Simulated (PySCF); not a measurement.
**CHCl3 (chloroform) at 6 levels**

Wanted: a comparison of 6 runs (B2PLYP/6-311+G**, BHLYP/6-311+G**, M06-L/6-311+G**, PBE0/6-311+G**, SVWN5/6-311+G**, wB97M-V/6-311+G**) of CHCl3 (chloroform). Input form: a Python script.

The results are computed with PySCF 2.14.0.

**Experimental background.**

The thermochemistry is the firmest part of the record. Reference works give the standard enthalpy of formation of the gas at 298 K as −102.9 kJ/mol [3] and −103.1 kJ/mol [5], and the latter figure also appears in a third compilation [4]. The evaluated value at 0 K is −98.0 kJ/mol [3]. Complete atomisation of the gaseous molecule takes 334 kcal/mol, a figure derived from the heat of formation [16].

The compiled dipole moments are 3.47 × 10⁻³⁰ C m [7], 3.40 × 10⁻³⁰ C m [8] and 1.01 D [9], which agree to about 3%. For the first ionisation energy, reference works list 11.37 eV [2] and 11.42 ± 0.03 eV [1]. The compiled Cl–C–Cl angle is 111.3° [10].

The compiled polarisability volumes are 8.2 × 10⁻³⁰ m³ [14] and 8.50 × 10⁻²⁴ cm³ [8], or 8.2 and 8.5 Å³. Rayleigh scattering at 632.8 nm gives a polarisability anisotropy, parallel minus perpendicular, of −2.98 × 10⁻⁴⁰ C² m² J⁻¹ [7]. This is an optical-frequency quantity and is best compared with a response calculated at the same wavelength.

Gas-phase photoelectron spectroscopy places the Cl 2s level at 277.7 eV [15]. Resonant annihilation of positrons in the low-pressure gas shows that the neutral molecule binds a positron by 37 ± 3 meV; this comes from an analysis of the measured annihilation spectrum, whose data include a small correction to earlier ones [6].

The compiled C–H dissociation energy, 96 kcal/mol [11], is slightly above the usual value of about 94 kcal/mol. Zero-point motion matters for both bond-breaking energies. A static calculation omits it and so gives a larger result than the true 0 K energy, by roughly 12 kcal/mol for atomisation and 8 kcal/mol for loss of hydrogen. Thermal terms offset part of this at room temperature.

An older value of the ³⁵Cl quadrupole coupling, from microwave hyperfine structure, is 80.9 MHz in magnitude [17]. An older microwave C–Cl length of 0.1767 nm [18] is slightly longer than later determinations give.

The remaining values are doubtful as benchmarks for the free molecule. The C–H length of 0.1073 nm from the same microwave compilation [18] is short against the usual length of about 0.11 nm. The compiled proton shifts, 7.2 ppm [12] and 7.27 ppm relative to tetramethylsilane [13], match the familiar shift of chloroform in solution. They probably belong to the condensed phase, where interactions with neighbouring molecules alter the shielding.

Sources

[1] a printed reference work, on ionization potentials of molecular species
[2] a printed reference work, on gas-phase proton affinities and ionisation energies
[3] a printed reference work, on atmospheric reaction rates and gas-phase formation enthalpies
[4] a printed reference work, on thermochemistry of gases and solids in plasma processing
[5] a printed reference work, on standard enthalpies of formation and entropies
[6] "Effect of chlorination on positron binding to hydrocarbons: experiment and theory" (2021, arXiv:2104.05338)
[7] a printed reference work, on molecular polarisabilities and hyperpolarisabilities of small molecules
[8] a printed reference work, on molecular dipole moments, polarizabilities and electron affinities
[9] a printed reference work, on solvent effects in anion coordination chemistry
[10] a printed reference work, on bond angles and electron pair repulsion in molecules
[11] a printed reference work, on bond dissociation energies of gaseous molecules
[12] a printed reference work, on proton NMR shifts, units and azeotrope tables
[13] a printed reference work, on proton NMR chemical shifts and substituent effects
[14] a printed reference work, on induced dipole interactions and molecular polarizabilities
[15] a printed reference work, on core-electron binding energies of compounds by photoelectron spectroscopy
[16] a printed reference work, on atomization energies and formation heats of organic molecules
[17] a printed reference work, on nuclear quadrupole resonance coupling constants and chemical shifts
[18] a printed reference work, on microwave rotational spectra and molecular bond lengths

The runs below aren't set against these values.

## Step 1: The structure to begin with

CHCl3: 5 atoms, total charge 0, spin state singlet. SMILES: `ClC(Cl)Cl`. The shape is that of a GFN2-xTB optimisation.

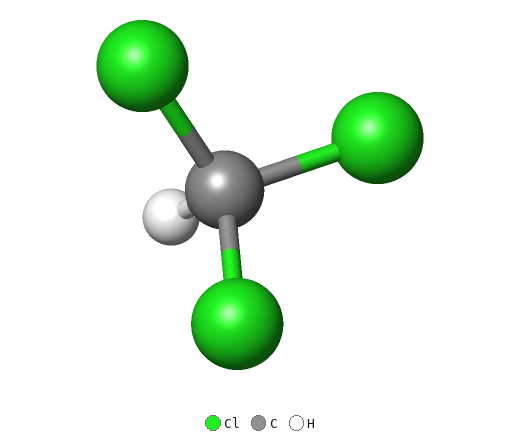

Viewed from a chosen angle; chlorine green, carbon grey, hydrogen white.

## Step 2: A single-point energy at B2PLYP/6-311+G(d,p) (run 1)

job.py

```python
# chloroform
from pyscf import gto, dft, mp

mol = gto.Mole()
mol.atom = '''
Cl    -0.678410     0.381220     1.549280
C      0.058690     0.102080    -0.034530
Cl     1.227150    -1.223440     0.060520
Cl    -1.189720    -0.268830    -1.232630
H      0.582280     1.008980    -0.342660
'''
mol.verbose = 3
mol.basis = '6-311+g**'
mol.spin = 0
mol.max_memory = 1860
mol.build()

ks = dft.RKS(mol, xc='0.53*HF + 0.47*B88, 0.73*LYP')
ks.conv_tol = 1e-10
ks.grids.level = 5
ks.kernel()
if not ks.converged:
    ks = ks.newton().run(ks.mo_coeff, ks.mo_occ)

pt = mp.MP2(ks, frozen=16).run()
e_final = ks.e_tot + 0.27 * pt.e_corr
print('PT2 part  %.8f' % (0.27 * pt.e_corr))
print('E(%s) = %.9f' % ('B2PLYP', e_final))
```

The run is started by

```console
OMP_NUM_THREADS=1 python job.py
```

The program printed:

```text
converged SCF energy = -1418.66706580054
E(RMP2) = -1419.36435158407  E_corr = -0.697285783531967
E(SCS-RMP2) = -1419.34263492563  E_corr = -0.67556912508757
PT2 part  -0.18826716
E(B2PLYP) = -1418.855332962
```

Run time: 20 s. Hardware: 1 thread of Arm Neoverse V2, shared host; peak memory 0.65 GiB.

## Step 3: The energy at BHLYP/6-311+G(d,p) (run 2)

input.py

```python
# chloroform
from pyscf import gto, dft

molecule = gto.M(
    atom=[
    ('Cl', (-0.678410, 0.381220, 1.549280)),
    ('C', (0.058690, 0.102080, -0.034530)),
    ('Cl', (1.227150, -1.223440, 0.060520)),
    ('Cl', (-1.189720, -0.268830, -1.232630)),
    ('H', (0.582280, 1.008980, -0.342660)),
],
    verbose=3,
    max_memory=1860,
    basis='6-311+g**',
)

myscf = dft.RKS(molecule)
myscf.xc = 'bhandhlyp'
myscf.conv_tol = 1e-10
myscf.grids.level = 5
myscf.kernel()
if not myscf.converged:
    myscf = myscf.newton().run(myscf.mo_coeff, myscf.mo_occ)

energy = myscf.e_tot
print('E = %.10f Eh' % energy)
```

The run is started by

```console
OMP_NUM_THREADS=1 python input.py
```

The program printed:

```text
converged SCF energy = -1419.30466532913
E = -1419.3046653291 Eh
```

It took 20 s on 1 thread of Arm Neoverse V2, shared host; peak memory 0.65 GiB.

Runs 3 to 5 aren't shown in full; the table further down has their settings and results.

## Step 4: A single-point energy at wB97M-V/6-311+G(d,p) (run 6)

job.py

```python
# chloroform
from pyscf import gto, dft

mol = gto.M(
    atom='''
Cl    -1.282009     0.720401     2.927715
C      0.110908     0.192903    -0.065252
Cl     2.318977    -2.311967     0.114366
Cl    -2.248245    -0.508015    -2.329333
H      1.100350     1.906696    -0.647534
''',
    max_memory=1860,
    verbose=3,
    unit='bohr',
    basis='6-311+g**',
    spin=0,
)

calc0 = dft.RKS(mol, xc='wb97m-v')
calc0.conv_tol = 1e-10
calc0.grids.level = 5
calc0.nlcgrids.level = 1
calc0.kernel()
if not calc0.converged:
    calc0 = calc0.newton().run(calc0.mo_coeff, calc0.mo_occ)

energy = calc0.e_tot
print('E = %.10f Eh' % energy)
```

The run is started by

```console
OMP_NUM_THREADS=1 python job.py
```

The program printed:

```text
converged SCF energy = -1419.2544304129
E = -1419.2544304129 Eh
```

Wall time 86 s (1 thread of Arm Neoverse V2, shared host); peak memory 0.71 GiB.

## Step 5: The series

| run | level | frozen core orbitals | nlc grid | energy (Eh) | dipole moment (D) | HOMO energy (eV) | LUMO energy (eV) | wall time |
| --- | --- | --- | --- | --- | --- | --- | --- | --- |
| 1 | B2PLYP/6-311+G** | 16 | – | -1418.855333 | 1.28 | -10.19 | 0.27 | 20 s |
| 2 | BHLYP/6-311+G** | – | – | -1419.304665 | 1.28 | -10.25 | -0.05 | 20 s |
| 3 | M06-L/6-311+G** | – | – | -1419.304841 | 1.17 | -7.78 | -1.82 | 40 s |
| 4 | PBE0/6-311+G** | – | – | -1418.835948 | 1.23 | -8.96 | -1.08 | 18 s |
| 5 | SVWN5/6-311+G** | – | – | -1414.556610 | 1.19 | -7.66 | -2.28 | 12 s |
| 6 | wB97M-V/6-311+G** | – | 1 | -1419.254430 | 1.24 | -11.23 | 0.85 | 86 s |

## Step 6: What came out

| quantity | value |
| --- | --- |
| run 6: total energy | -1419.25443 Eh |
| run 6: dipole moment | 1.24 D |
| run 6: HOMO energy | -11.23 eV |
| run 6: LUMO energy | 0.85 eV |
| run 6: HOMO–LUMO gap | 12.08 eV |

**Reading.** The dipole moment (its size) runs from 1.17 D (M06-L/6-311+G**) to 1.28 D (B2PLYP/6-311+G**). A double hybrid's value is that of its SCF part. The HOMO–LUMO gap runs from 5.38 eV (SVWN5/6-311+G**) to 12.08 eV (wB97M-V/6-311+G**). Totals of different functionals can't be ranked against each other. All runs together took 3.3 min, the longest 86 s.
